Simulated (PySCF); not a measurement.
# One shape, several levels: CH2O2 (formic acid)

Wanted: a comparison of 4 runs (MP2/STO-3G, MP2/def2-SVP, MP2/def2-TZVP, MP2/def2-TZVPP) of CH2O2 (formic acid). 

Program for the calculation: PySCF 2.14.0.

**What is known from experiment.**

The thermochemical, structural and electrical data below are compiled values for the gas; the vibrational bands come from ices.

The formation enthalpy from the elements at 298 K is −378.6 kJ/mol [1], and another reference work gives a standard gas-phase value of −378.7 kJ/mol [3]. At 0 K the values are −371.6 kJ/mol [1] and −371.4 kJ/mol [2]. The 0 K pair is the simpler target, but a static atomisation energy must first be lowered by the molecule's zero-point energy, roughly 90 kJ/mol. A compiled atomisation enthalpy of 481.4 kcal/mol [11] rests on an old heat of formation and lies about 4 kcal/mol below the modern 298 K value, so it should not serve as a benchmark.

The proton affinity is 742.0 kJ/mol [7]; the carbonyl oxygen is the favoured site of protonation. The first ionisation energy is 11.33 eV [4], which matches the known adiabatic threshold; a vertical calculation should come out higher.

The dipole moment is 1.41 D [10]. This is the size known for the more stable conformer, whose hydroxyl hydrogen points towards the carbonyl oxygen. The other conformer has a dipole more than twice as large, so the conformer must be checked before comparing.

Rotational spectroscopy gives A = 77512.23 MHz, B = 12055.1 MHz and C = 10416.15 MHz in the A-reduction [6]. A separate ground-state value, A₀ = 2.58548 cm⁻¹ [5], agrees with the first of these to within about 2 MHz.

An older structure, derived from the spectra of several isotopic species, has bond lengths of 1.202 Å for C=O, 1.343 Å for C–O, 1.097 Å for C–H and 0.972 Å for O–H [5]. The angles are 124.9° for O–C=O, 124.1° for H–C=O and 106.3° for C–O–H [5]. Disagreements of a few thousandths of an ångström with a computed equilibrium geometry carry little weight.

The vibrational bands are a guide to assignment rather than a test of free-molecule frequencies. In CO or CO₂ ice containing about 10% HCOOH, infrared transmission shows a C–O stretch at 1154 cm⁻¹, assigned to the monomer and strongest in CO₂ [8]. In a 1:1 ice with water at 15 K, the C–O stretch is placed at 1211 cm⁻¹ [9]. The first is the closer to the free molecule, where this mode lies near 1100 cm⁻¹; hydrogen bonding to water probably accounts for much of the difference.

The same water ice gives the C=O stretch at 1685 cm⁻¹, the C–H stretch at 2932 cm⁻¹ and a C–H bend at 1067 cm⁻¹ [9]. The C=O band overlaps the water bend and lies well below its usual gas-phase position, by roughly 90 cm⁻¹. A further band at 1380 cm⁻¹ is labelled an OH/CH stretch [9], though at that wavenumber it can only be a bending mode.

Sources

[1] a printed reference work, on atmospheric reaction rates and gas-phase formation enthalpies
[2] a printed reference work, on standard thermodynamic properties of substances
[3] a printed reference work, on standard thermodynamic properties of chemical substances
[4] a printed reference work, on gas-phase proton affinities and ionisation energies
[5] a printed reference work, on rotational constants and structures of polyatomic molecules
[6] a printed reference work, on rotational and centrifugal distortion constants of asymmetric rotors
[7] a printed reference work, on gas-phase proton affinities of small molecules
[8] "Infrared spectroscopy of HCOOH in interstellar ice analogues" (2007, arXiv:0705.0002)
[9] "Processing of formic acid-containing ice by heavy and energetic cosmic ray analogues" (2014, arXiv:1411.1991)
[10] a printed reference work, on gas-phase electric dipole moments of small molecules
[11] a printed reference work, on atomization energies and formation heats of organic molecules

The runs below aren't set against these values.

### Step 1. The system as given

The species is CH2O2 (5 atoms), meant as a singlet with charge 0. SMILES: `O=CO`. Geometry: relaxed at PBE0-D4/def2-TZVP. This is one conformer, not always the lowest.

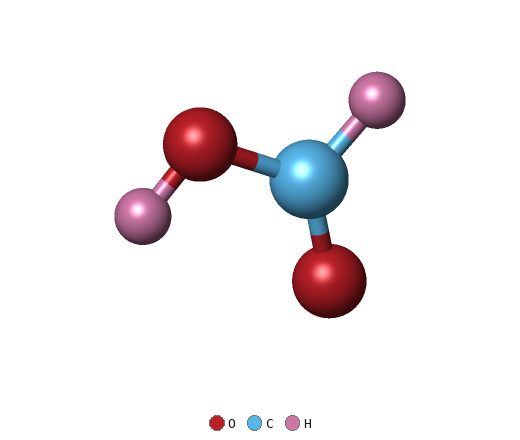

Viewed from a chosen angle; oxygen red, carbon blue, hydrogen pink.

### Step 2. The energy at MP2/STO-3G (run 1)

Contents of job.py:

```python
from pyscf import gto, mp

molecule = gto.M(
    atom='''
O   -0.387130  -0.425720   1.205310
C   -0.230880  -0.347230   0.024010
O    0.456980   0.613310  -0.598030
H   -0.631770  -1.055030  -0.715060
H    0.792790   1.214660   0.083770
''',
    basis='sto-3g',
    max_memory=1860,
    charge=0,
    spin=0,
    verbose=3,
)

calc0 = molecule.RHF()
calc0.conv_tol = 1e-10
calc0.kernel()
if not calc0.converged:
    calc0 = calc0.newton().run(calc0.mo_coeff, calc0.mo_occ)

pt = mp.MP2(calc0, frozen=3).run()
e_final = pt.e_tot
print('E(%s) = %.9f' % ('MP2', e_final))
```

Command:

```sh
$ OMP_NUM_THREADS=1 python job.py
```

The program printed:

```text
converged SCF energy = -186.213770982029
E(RMP2) = -186.365804576546  E_corr = -0.15203359451675
E(SCS-RMP2) = -186.369769686908  E_corr = -0.155998704878727
E(MP2) = -186.365804577
```

It took 0.97 s on 1 thread of Arm Neoverse V1, shared host; peak memory 0.12 GiB.

### Step 3. A single-point energy at MP2/def2-SVP (run 2)

Contents of run.py:

```python
from pyscf import gto, mp

molecule = gto.Mole()
molecule.atom = '''
O     -0.387130    -0.425720     1.205310
C     -0.230880    -0.347230     0.024010
O      0.456980     0.613310    -0.598030
H     -0.631770    -1.055030    -0.715060
H      0.792790     1.214660     0.083770
'''
molecule.max_memory = 1860
molecule.basis = 'def2-svp'
molecule.spin = 0
molecule.verbose = 3
molecule.build()

calc0 = molecule.RHF()
calc0.conv_tol = 1e-10
calc0.kernel()
if not calc0.converged:
    calc0 = calc0.newton().run(calc0.mo_coeff, calc0.mo_occ)

pt = mp.MP2(calc0, frozen=3).run()
e_final = pt.e_tot
print(f'total energy: {e_final:.8f} hartree')
```

Command:

```sh
$ OMP_NUM_THREADS=1 python run.py
```

The program printed:

```text
converged SCF energy = -188.619687293253
E(RMP2) = -189.116371768221  E_corr = -0.496684474968318
E(SCS-RMP2) = -189.101314883738  E_corr = -0.481627590485307
total energy: -189.11637177 hartree
```

It took 1.1 s on 1 thread of Arm Neoverse V1, shared host; peak memory 0.13 GiB.

Run 3 isn't shown in full; the table further down has it.

### Step 4. The energy at MP2/def2-TZVPP (run 4)

Contents of start.xyz:

```xyz
5

O     -0.387130    -0.425720     1.205310
C     -0.230880    -0.347230     0.024010
O      0.456980     0.613310    -0.598030
H     -0.631770    -1.055030    -0.715060
H      0.792790     1.214660     0.083770
```

Contents of run.py:

```python
from pyscf import gto, scf, mp

molecule = gto.Mole()
molecule.atom = 'start.xyz'
molecule.basis = 'def2-tzvpp'
molecule.charge = 0
molecule.max_memory = 1860
molecule.spin = 0
molecule.verbose = 3
molecule.build()

calc0 = scf.RHF(molecule)
calc0.conv_tol = 1e-10
calc0.kernel()
if not calc0.converged:
    calc0 = calc0.newton().run(calc0.mo_coeff, calc0.mo_occ)

pt = mp.MP2(calc0, frozen=3).run()
e_final = pt.e_tot
print('Final energy', e_final)
```

Command:

```sh
$ OMP_NUM_THREADS=1 python run.py
```

The program printed:

```text
converged SCF energy = -188.85107032872
E(RMP2) = -189.477456520323  E_corr = -0.62638619160314
E(SCS-RMP2) = -189.463680273067  E_corr = -0.612609944346718
Final energy -189.4774565203233
```

Wall time 4.8 s (1 thread of Arm Neoverse V1, shared host); peak memory 0.38 GiB.

### Step 5. The series

```tsv
run	level	energy (Eh)	dipole moment (D) of the reference	HOMO energy (eV)	LUMO energy (eV)	wall time
1	MP2/STO-3G	-186.365805	0.82	-9.83	8.47	0.97 s
2	MP2/def2-SVP	-189.116372	1.63	-12.84	4.72	1.1 s
3	MP2/def2-TZVP	-189.469861	1.71	-12.89	3.85	3.3 s
4	MP2/def2-TZVPP	-189.477457	1.72	-12.89	3.80	4.8 s
```

Convergence of the dipole moment (Hartree–Fock density) of singlet CH2O2 with the basis set, against the last point:

```tsv
basis set	from the last (D)	wall time
STO-3G	-0.9032	0.97 s
def2-SVP	-0.0943	1.1 s
def2-TZVP	-0.0125	3.3 s
def2-TZVPP	+0.0000	4.8 s
```

Convergence of the HOMO energy (Hartree–Fock orbitals) of singlet CH2O2 with the basis set, against the last point:

```tsv
basis set	from the last (eV)	wall time
STO-3G	+3.0572	0.97 s
def2-SVP	+0.0482	1.1 s
def2-TZVP	-0.0034	3.3 s
def2-TZVPP	+0.0000	4.8 s
```

### Step 6. Summary of results

```
                                          quantity          value
                               run 4: total energy  -189.47746 Eh
       run 4: dipole moment (Hartree–Fock density)         1.72 D
        run 4: HOMO energy (Hartree–Fock orbitals)      -12.89 eV
        run 4: LUMO energy (Hartree–Fock orbitals)        3.80 eV
      run 4: HOMO–LUMO gap (Hartree–Fock orbitals)       16.69 eV
run 4: correlation energy (3 core orbitals frozen)     -626.4 mEh
```

For the dipole moment (Hartree–Fock density) of singlet CH2O2 to stay within 0.1 D of the last point, def2-SVP is the first point of the series from which all later ones do (1.1 s against 4.8 s). For the HOMO energy (Hartree–Fock orbitals) of singlet CH2O2 to stay within 0.1 eV of the last point, def2-SVP is the first point of the series from which all later ones do (1.1 s against 4.8 s). In run 1 the basis is minimal, so the values are rough. All runs together took 10 s, the longest 4.8 s.
